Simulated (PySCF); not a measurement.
# One shape, several levels: Br2 (SMILES BrBr)

Aim: a comparison of 6 runs (B2PLYP/aug-cc-pVTZ, B3LYP/aug-cc-pVTZ, BLYP/aug-cc-pVTZ, SVWN5/aug-cc-pVTZ, wB97M-V/aug-cc-pVTZ, CCSD(T)/aug-cc-pVTZ) of Br2. The job is set up through a Python script.

The calculation is run with PySCF 2.14.0.

1 further run of the same task is left out (set aside as unsound or not needed). Runs told in other sessions of the task aren't counted.

**What is known from experiment.**

Measured properties of the free Br₂ molecule

All values concern gaseous Br₂, and all except those from [15] are compiled in reference works. The equilibrium bond length of the ground state, from molecular spectroscopy, is 228.10 pm [2]. The rotational constants are Bₑ = 0.082107 cm⁻¹ and B₀ = 0.081948 cm⁻¹ [6]. For ⁷⁹Br₂ the harmonic wavenumber ωₑ is 325.321 cm⁻¹ from molecular spectroscopy [2] and 325.26 ± 0.1 cm⁻¹ from resonance Raman scattering of the gas [7]. Another compiled harmonic value is 323.2 cm⁻¹ [8]. The isotopologue matters at this level, since ωₑ of ⁷⁹Br⁸¹Br lies about 2 cm⁻¹ below that of ⁷⁹Br₂.

The spectroscopic dissociation energy D₀ is 1.9707 eV [2]. Spin-orbit coupling stabilises the separated atoms more than the molecule and lowers this energy by roughly 0.3 eV, which is decisive for a calculation that omits it; zero-point motion takes off a further 0.02 eV. At 298 K the bond dissociation energy is given as 46.1 kcal/mol [1] and 193 kJ/mol [3], which agree after conversion.

The formation enthalpy of the gas is 30.91 kJ/mol at 298 K, relative to liquid bromine [4], and 10.922 ± 0.03 kcal/mol at 0 K [5], where the stable element is solid. Both therefore include the cohesion of a condensed phase.

The first ionisation potential is 10.52 eV [12], and the average dipole polarizability is 7.02 × 10⁻²⁴ cm³ [11].

Two Rydberg states were reached from the ground state by (2+1) REMPI in a supersonic jet in helium, at a rotational temperature of about 25 K. The v = 1 level of [²Π₁/₂]c 5d; 0g⁺ was excited at a two-photon energy of about 81405 cm⁻¹ [15]. For the v = 2 level of [²Π₃/₂]c 6d; 0g⁺ the one-photon energy was 40666.5 cm⁻¹ [15], and the transition takes two such photons. These are energies of single vibronic levels, not vertical excitation energies.

Two other bond lengths are 2.284 Å [10] and an average length of 2.286 Å [9]; the equilibrium length above is the one to compare with a calculated energy minimum.

The electron affinity is less certain. It is given as 2.6 eV [14] and 2.53 eV [13], the latter an older value that later measurements place slightly lower.

An absorption maximum of 483 nm is given for ⁷⁹Br₂ [7]. It belongs to the ³Π(0u⁺) component and is not the maximum of the visible band as a whole, which lies near 415 nm.

Sources

[1] a printed reference work, on bond dissociation energies of gaseous molecules
[2] a printed reference work, on vibration-rotation spectra and constants of diatomic molecules
[3] a printed reference work, on chemical bond energies of small molecules
[4] a printed reference work, on standard thermodynamic data and third law
[5] a printed reference work, on enthalpies of formation of small gas molecules
[6] a printed reference work, on rotational constants and moments of inertia of molecules
[7] a printed reference work, on resonance Raman spectroscopy of diatomic species
[8] a printed reference work, on vibrational spectra and constants of diatomic molecules
[9] a printed reference work, on bond lengths and bond energies of small molecules
[10] a printed reference work, on preparation and properties of halogen fluorides
[11] a printed reference work, on average electric dipole polarizabilities of molecules
[12] a printed reference work, on ionic radii, ionisation potentials and electron affinities
[13] a printed reference work, on electron affinities and ionization energies of molecules
[14] a printed reference work, on molecular dipole moments, polarizabilities and electron affinities
[15] "Predissociation Dynamics of Br2 in the [2Π1/2]c5d; 0g+ and [2Π3/2]c6d; 0g+ Rydberg States by Velocity Map Imaging Study" (2022, doi:10.1021/acsomega.2c02921)

The runs below aren't set against these values.

## Step 1: The structure to begin with

Br2: 2 atoms, total charge 0, spin state singlet. As SMILES, `BrBr`. Geometry: relaxed at GFN2-xTB.

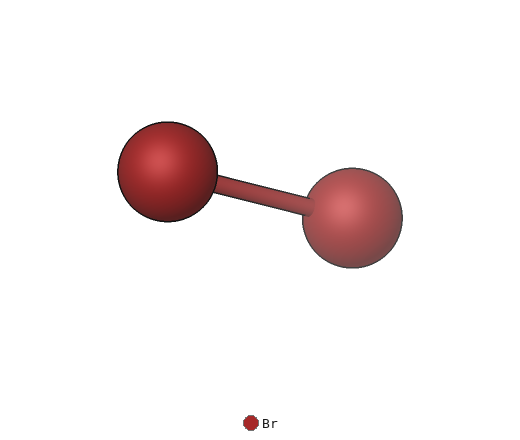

The structure, seen from a chosen angle (bromine red).

## Step 2: The energy at B2PLYP/aug-cc-pVTZ (run 1)

Input file input.xyz:

```xyz
2

Br     0.973120    -0.325440     0.498590
Br    -0.973120     0.325440    -0.498590
```

Input file job.py:

```python
from pyscf import gto, dft, mp

mol = gto.M(
    atom='input.xyz',
    verbose=4,
    max_memory=1860,
    basis='aug-cc-pvtz',
)

mf = dft.RKS(mol)
mf.xc = '0.53*HF + 0.47*B88, 0.73*LYP'
mf.conv_tol = 1e-10
mf.grids.level = 5
mf.kernel()
if not mf.converged:
    mf = mf.newton().run(mf.mo_coeff, mf.mo_occ)

pt = mp.MP2(mf, frozen=18).run()
energy = mf.e_tot + 0.27 * pt.e_corr
print('PT2 part  %.8f' % (0.27 * pt.e_corr))
print('Final energy', energy)
```

Run with:

```bash
$ OMP_NUM_THREADS=1 python job.py
```

What it wrote:

```text
PySCF version 2.14.0

[INPUT] num. atoms = 2
[INPUT] num. electrons = 70
[INPUT] charge = 0
[INPUT] spin (= nelec alpha-beta = 2S) = 0
[INPUT] symmetry False subgroup None
[INPUT] Mole.unit = angstrom
[INPUT] Symbol           X                Y                Z      unit          X                Y                Z       unit  Magmom
[INPUT]  1 Br     0.973120000000  -0.325440000000   0.498590000000 AA    1.838930286337  -0.614992469978   0.942198548447 Bohr   0.0
[INPUT]  2 Br    -0.973120000000   0.325440000000  -0.498590000000 AA   -1.838930286337   0.614992469978  -0.942198548447 Bohr   0.0

nuclear repulsion = 284.112839050434
number of shells = 28
number of NR pGTOs = 254
number of NR cGTOs = 118
basis = aug-cc-pvtz
ecp = {}

[... 51 lines left out ...]
converged SCF energy = -5147.45454103526
[... 1 line left out ...]
******** <class 'pyscf.mp.mp2.RMP2'> ********
nocc = 17, nmo = 100
frozen orbitals 18
E(RMP2) = -5148.01136221343  E_corr = -0.556821178161922
E(SCS-RMP2) = -5147.98096640012  E_corr = -0.526425364855796
E_corr(same-spin) = -0.163569287236742
E_corr(oppo-spin) = -0.393251890925179
PT2 part  -0.15034172
Final energy -5147.604882753369
```

Wall time 17 s (1 thread of Intel Xeon Platinum 8259CL at 2.50GHz (Skylake/Cascade Lake), shared host); peak memory 0.62 GiB.

## Step 3: The energy at B3LYP/aug-cc-pVTZ (run 2)

Input file input.py:

```python
# BrBr
from pyscf import gto, dft

mol = gto.M(
    atom='''
Br       0.973120      -0.325440       0.498590
Br      -0.973120       0.325440      -0.498590
''',
    verbose=3,
    spin=0,
    max_memory=1860,
    basis='aug-cc-pvtz',
)

myscf = dft.RKS(mol, xc='b3lyp')
myscf.conv_tol = 1e-10
myscf.grids.level = 5
myscf.kernel()
if not myscf.converged:
    myscf = myscf.newton().run(myscf.mo_coeff, myscf.mo_occ)

energy = myscf.e_tot
print('E(%s) = %.9f' % ('B3LYP', energy))
```

Run with:

```bash
$ OMP_NUM_THREADS=1 python input.py
```

What it wrote:

```text
converged SCF energy = -5148.45359390587
E(B3LYP) = -5148.453593906
```

It took 16 s on 1 thread of Intel Xeon Platinum 8259CL at 2.50GHz (Skylake/Cascade Lake), shared host; peak memory 0.62 GiB.

Runs 3 to 5 aren't shown in full; the table further down has their settings and results.

## Step 4: The energy at CCSD(T)/aug-cc-pVTZ (run 6)

Input file input.py:

```python
from pyscf import gto, scf, cc

mol = gto.Mole()
mol.atom = 'Br 0.973120 -0.325440 0.498590; Br -0.973120 0.325440 -0.498590'
mol.verbose = 3
mol.max_memory = 1860
mol.charge = 0
mol.basis = 'aug-cc-pvtz'
mol.build()

hf = scf.RHF(mol)
hf.conv_tol = 1e-10
hf.kernel()
if not hf.converged:
    hf = hf.newton().run(hf.mo_coeff, hf.mo_occ)

mycc = cc.CCSD(hf, frozen=18)
mycc.kernel()
e_t = mycc.ccsd_t()
e_final = mycc.e_tot + e_t
print('Final energy', e_final)
```

Run with:

```bash
$ OMP_NUM_THREADS=1 python input.py
```

What it wrote:

```text
converged SCF energy = -5144.91593024692
E(CCSD) = -5145.396165166834  E_corr = -0.4802349199152455
CCSD(T) correction = -0.019825131395616
Final energy -5145.41599029823
```

Run time: 87 s. Hardware: 1 thread of Intel Xeon Platinum 8259CL at 2.50GHz (Skylake/Cascade Lake), shared host; peak memory 0.96 GiB.

## Step 5: All runs side by side

```tsv
run	level	frozen core orbitals	nlc grid	energy (Eh)	dipole moment (D) of the reference	HOMO energy (eV)	LUMO energy (eV)	wall time
1	B2PLYP/aug-cc-pVTZ	18	–	-5147.604883	0.00	-9.19	-2.25	17 s
2	B3LYP/aug-cc-pVTZ	–	–	-5148.453594	0.00	-7.87	-3.81	16 s
3	BLYP/aug-cc-pVTZ	–	–	-5148.452811	0.00	-6.68	-4.37	15 s
4	SVWN5/aug-cc-pVTZ	–	–	-5141.308382	0.00	-6.99	-4.72	11 s
5	wB97M-V/aug-cc-pVTZ	–	1	-5148.108291	0.00	-10.33	-1.49	86 s
6	CCSD(T)/aug-cc-pVTZ	18	–	-5145.415990	0.00	-11.05	-0.08	87 s
```

## Step 6: Outcome

```
                                           quantity           value
                                run 6: total energy  -5145.41599 Eh
        run 6: dipole moment (Hartree–Fock density)          0.00 D
         run 6: HOMO energy (Hartree–Fock orbitals)       -11.05 eV
         run 6: LUMO energy (Hartree–Fock orbitals)        -0.08 eV
       run 6: HOMO–LUMO gap (Hartree–Fock orbitals)        10.97 eV
run 6: correlation energy (18 core orbitals frozen)      -500.1 mEh
                              run 6: (T) correction      -19.83 mEh
                               run 6: T1 diagnostic           0.006
```

**Reading.** Over runs 1, 2, 3, 4, 5 the HOMO–LUMO gap runs from 2.27 eV (SVWN5/aug-cc-pVTZ) to 8.84 eV (wB97M-V/aug-cc-pVTZ). Totals of different functionals can't be ranked against each other. All runs together took 3.8 min, the longest 87 s.
